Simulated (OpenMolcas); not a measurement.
**A workflow on quartet NO2**

Aim: the energy (UHF/STO-3G), then a single-point energy (CASSCF(3,3)/STO-3G), then a single-point energy (CASPT2(3,3)/STO-3G), then the energy (SC-NEVPT2(3,3)/STO-3G), then a single-point energy (MRCI(3,3)/STO-3G) of quartet NO2. 

Program for the calculation: OpenMolcas 26.06.

**Experimental background.**

Nitrogen dioxide is a bent molecule. In the gas phase, a compiled structure gives an N–O bond length of 1.188 ± 0.005 Å and an O–N–O angle of 134.10 ± 0.25° [4].

Its compiled enthalpy of formation from the elements, for the ideal gas at 0 K, is 8.59 ± 0.2 kcal/mol [1]. At 298 K, reference works give 34.23 ± 0.5 kJ/mol [2] and 7.93 kcal/mol [3]. The second of these is about 33 kJ/mol, so the two differ by roughly 1 kJ/mol, more than the uncertainty attached to the first. The molar heat capacity of the gas at constant volume is listed as 6.9 cal/(mol K) at room temperature [8].

The first adiabatic ionisation energy is 9.586 ± 0.002 eV [6] and the electron affinity 2.273 eV [7], both compiled values. The gas-phase proton affinity is tabulated as 591.0 kJ/mol [5]. For the oxygen 1s level, a compilation of gas-phase photoelectron data gives a binding energy of 541.3 eV [11].

The permanent electric dipole moment is listed as 0.316 × 10⁻¹⁸ esu cm, and the mean polarisability volume as 30.2 × 10⁻²⁵ cm³ [9].

In the near infrared, the ν₁+3ν₃ combination band of the main isotopologue, ¹⁶O¹⁴N¹⁶O, is centred at 5984.7 cm⁻¹, a value quoted from earlier work [10]. The same band of ¹⁸O¹⁴N¹⁸O was first observed at 5854 cm⁻¹, with a Fourier-transform spectrometer coupled to an optical cavity that lengthens the absorption path [10]. That measurement was made at room temperature on a gas mixture at a total pressure of 8.2 mbar, prepared by oxygen exchange between NO₂ and H₂¹⁸O [10]. Replacing both oxygen atoms thus lowers the band centre by about 131 cm⁻¹. Because of anharmonicity, both centres lie below the corresponding sums of harmonic wavenumbers.

Sources

[1] a printed reference work, on enthalpies of formation of small gas molecules
[2] a printed reference work, on thermodynamic properties of minerals and nitrogen compounds
[3] a printed reference work, on thermochemical properties of nickel, niobium and nitrogen compounds
[4] a printed reference work, on bond lengths and angles of inorganic molecules
[5] a printed reference work, on gas-phase proton affinities and ionisation energies
[6] a printed reference work, on ionisation energies of gas-phase atoms and small molecules
[7] a printed reference work, on electron affinities and ionization of atoms and molecules
[8] a printed reference work, on kinetic theory and specific heats of gases
[9] a printed reference work, on physical properties of adsorbate gases and vapors
[10] "Experimental observation of the ν1+3ν3 combination bands of 16O14N18O and 18O14N18O in the near infrared spectral region" (2024, doi:10.1016/j.heliyon.2024.e24853)
[11] a printed reference work, on core-level binding energies from photoelectron spectroscopy

The runs below aren't set against these values.

## (1) The system as given

The species is NO2 (3 atoms), meant as a quartet with charge 0. SMILES of the parent species: `[O]N=O`. The shape is that of a PBE0-D4/def2-TZVP optimisation. That shape belongs to the parent species and isn't relaxed for this state.

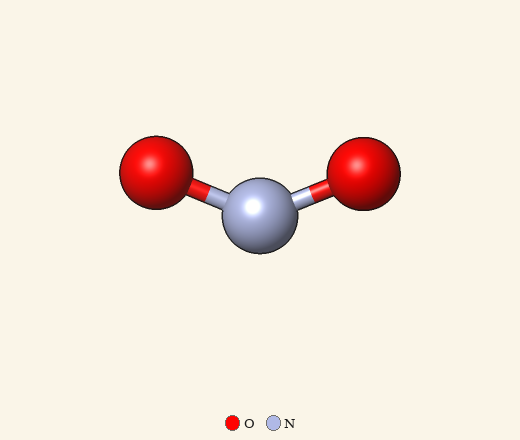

The structure, seen from a chosen angle (oxygen red, nitrogen light blue).

## (2) The energy at UHF/STO-3G (run 1)

File input.xyz:

```xyz
3

O      0.209760    -1.082190     0.000620
N     -0.265470    -0.009110    -0.145890
O      0.055690     1.091300     0.145270
```

File step1.input:

```
* NO2 Hartree-Fock
>>> EXPORT MOLCAS_PRINT=2

&GATEWAY
 BasLib=$CurrDir
 Coord=input.xyz
 Basis=STO-3G
 Group=NoSym

&SEWARD

&SCF
 UHF
 Spin=4
 Scramble=0.25
 PrOrbitals=1 1
```

The basis set STO-3G is read from a file made from the Basis Set Exchange's data (not shown).

Run with:

```console
$ export MOLCAS_MEM=1860
$ pymolcas step1.input > step1.log
```

The log of the run, cut to the lines that bear on the results:

```text
--- Start Module: gateway ---
[...]
--- Stop Module: gateway /rc=_RC_ALL_IS_WELL_ ---
--- Start Module: seward ---
[...]
      Basis functions           15
--- Stop Module: seward /rc=_RC_ALL_IS_WELL_ ---
--- Start Module: scf ---
[...]
       Convergence after 122 Iterations
[...]
::    Total SCF energy                               -201.2172768245
[...]
      Total spin, S                                     1.5024137237
[...]
      Total electronic charge=   23.000000
      Total            charge=   -0.000000
[...]
      Dipole Moment (debye):
      Origin of the operator (angstrom)=    0.0115    0.0004    0.0063
                   X=  4.4160E-01               Y=  1.5159E-02               Z=  2.4271E-01           Total=  5.0414E-01
      Quadrupole Moment (debye*angstrom):
[...]
--- Stop Module: scf /rc=_RC_ALL_IS_WELL_ ---
[...]
```

It took 2.2 s on 1 thread of Intel Xeon 6975P-C (Granite Rapids), shared host; peak memory 0.37 GiB.

## (3) The energy at CASSCF(3,3)/STO-3G (run 2)

input.xyz is that of step 2.

File step2.inp:

```
&GATEWAY
 BasLib=$CurrDir
 Coord=input.xyz
 Basis=STO-3G
 Group=NoSym

&SEWARD

&RASSCF
 FileOrb=$CurrDir/step1.UnaOrb
 Spin=4
 Nactel=3 0 0
 Inactive=10
 Ras2=3
 OrbListing=Nothing
 OrbAppear=Compact
```

The basis set STO-3G is read from a file made from the Basis Set Exchange's data (not shown).

Run with:

```console
$ export MOLCAS_MEM=1860
$ pymolcas step2.inp > step2.log
```

The log of the run, cut to the lines that bear on the results:

```text
--- Start Module: gateway ---
[...]
--- Stop Module: gateway /rc=_RC_ALL_IS_WELL_ ---
--- Start Module: seward ---
[...]
      Basis functions           15
--- Stop Module: seward /rc=_RC_ALL_IS_WELL_ ---
--- Start Module: rasscf ---
[...]
      Number of active orbitals                  3
[...]
      Spin quantum number                      1.5
[...]
      Active orbitals                            3
[...]
      Number of CSFs                             1
[...]
      Number of root(s) required                 1
[...]
      Convergence after  9 iterations
[...]
      printout of CI-coefficients larger than  0.05 for root  1
      energy=    -201.212939
      conf/sym  111     Coeff  Weight
             1  uuu   1.00000 1.00000
      Natural orbitals and occupation numbers for root  1
      sym 1:   1.000000   1.000000   1.000000
      ************************************************************************************************************************
      *                                                    Final results                                                     *
[...]
::    RASSCF root number  1 Total energy:   -201.21293870
[...]
      Total electronic charge=   23.000000
      Total            charge=   -0.000000
[...]
      Dipole Moment (debye):
      Origin of the operator (angstrom)=    0.0115    0.0004    0.0063
                   X=  4.4608E-01               Y=  1.5321E-02               Z=  2.4508E-01           Total=  5.0920E-01
      Quadrupole Moment (debye*angstrom):
[...]
--- Stop Module: rasscf /rc=_RC_ALL_IS_WELL_ ---
[...]
```

Run time: 1.1 s. Hardware: 1 thread of Intel Xeon 6975P-C (Granite Rapids), shared host; peak memory 0.37 GiB.

## (4) A single-point energy at CASPT2(3,3)/STO-3G (run 3)

input.xyz is that of step 3.

File step3.input:

```
&GATEWAY
BasLib
$CurrDir
Coord
input.xyz
Basis
STO-3G
Group
NoSym
&SEWARD
&RASSCF
FileOrb
$CurrDir/step2.RasOrb
Spin
4
Nactel
3 0 0
Inactive
10
Ras2
3
OrbListing
Nothing
OrbAppear
Compact
&CASPT2
Imaginary
0.1
Frozen
3
```

The basis set STO-3G is read from a file made from the Basis Set Exchange's data (not shown).

Run with:

```console
$ export MOLCAS_MEM=1860
$ pymolcas step3.input > step3.log
```

The log of the run, cut to the lines that bear on the results:

```text
--- Start Module: gateway ---
[...]
--- Stop Module: gateway /rc=_RC_ALL_IS_WELL_ ---
[...]
      Basis functions           15
[...]
--- Start Module: rasscf ---
[...]
      Number of active orbitals                  3
[...]
      Spin quantum number                      1.5
[...]
      Active orbitals                            3
[...]
      Number of CSFs                             1
[...]
      Number of root(s) required                 1
[...]
      Convergence after  4 iterations
[...]
      printout of CI-coefficients larger than  0.05 for root  1
      energy=    -201.212939
      conf/sym  111     Coeff  Weight
             1  uuu   1.00000 1.00000
      Natural orbitals and occupation numbers for root  1
      sym 1:   1.000000   1.000000   1.000000
      ************************************************************************************************************************
      *                                                    Final results                                                     *
[...]
::    RASSCF root number  1 Total energy:   -201.21293870
[...]
      Total electronic charge=   23.000000
      Total            charge=   -0.000000
[...]
      Dipole Moment (debye):
      Origin of the operator (angstrom)=    0.0115    0.0004    0.0063
                   X=  4.4609E-01               Y=  1.5321E-02               Z=  2.4509E-01           Total=  5.0921E-01
      Quadrupole Moment (debye*angstrom):
[...]
--- Stop Module: rasscf /rc=_RC_ALL_IS_WELL_ ---
--- Start Module: caspt2 ---
[...]
 ###    WARNING: User changed nr of frozen orbitals.                         ###
 ###############################################################################
[...]
      E2 (Variational):          -0.0870611886
      Total energy:            -201.2999998935
[...]
      Reference weight:           0.96272
[...]
::    CASPT2 Root  1     Total energy:   -201.29999989
[...]
--- Stop Module: caspt2 /rc=_RC_ALL_IS_WELL_ ---
[...]
```

It took 1.1 s on 1 thread of Intel Xeon 6975P-C (Granite Rapids), shared host; peak memory 0.37 GiB.

[end of part 1 of 2]
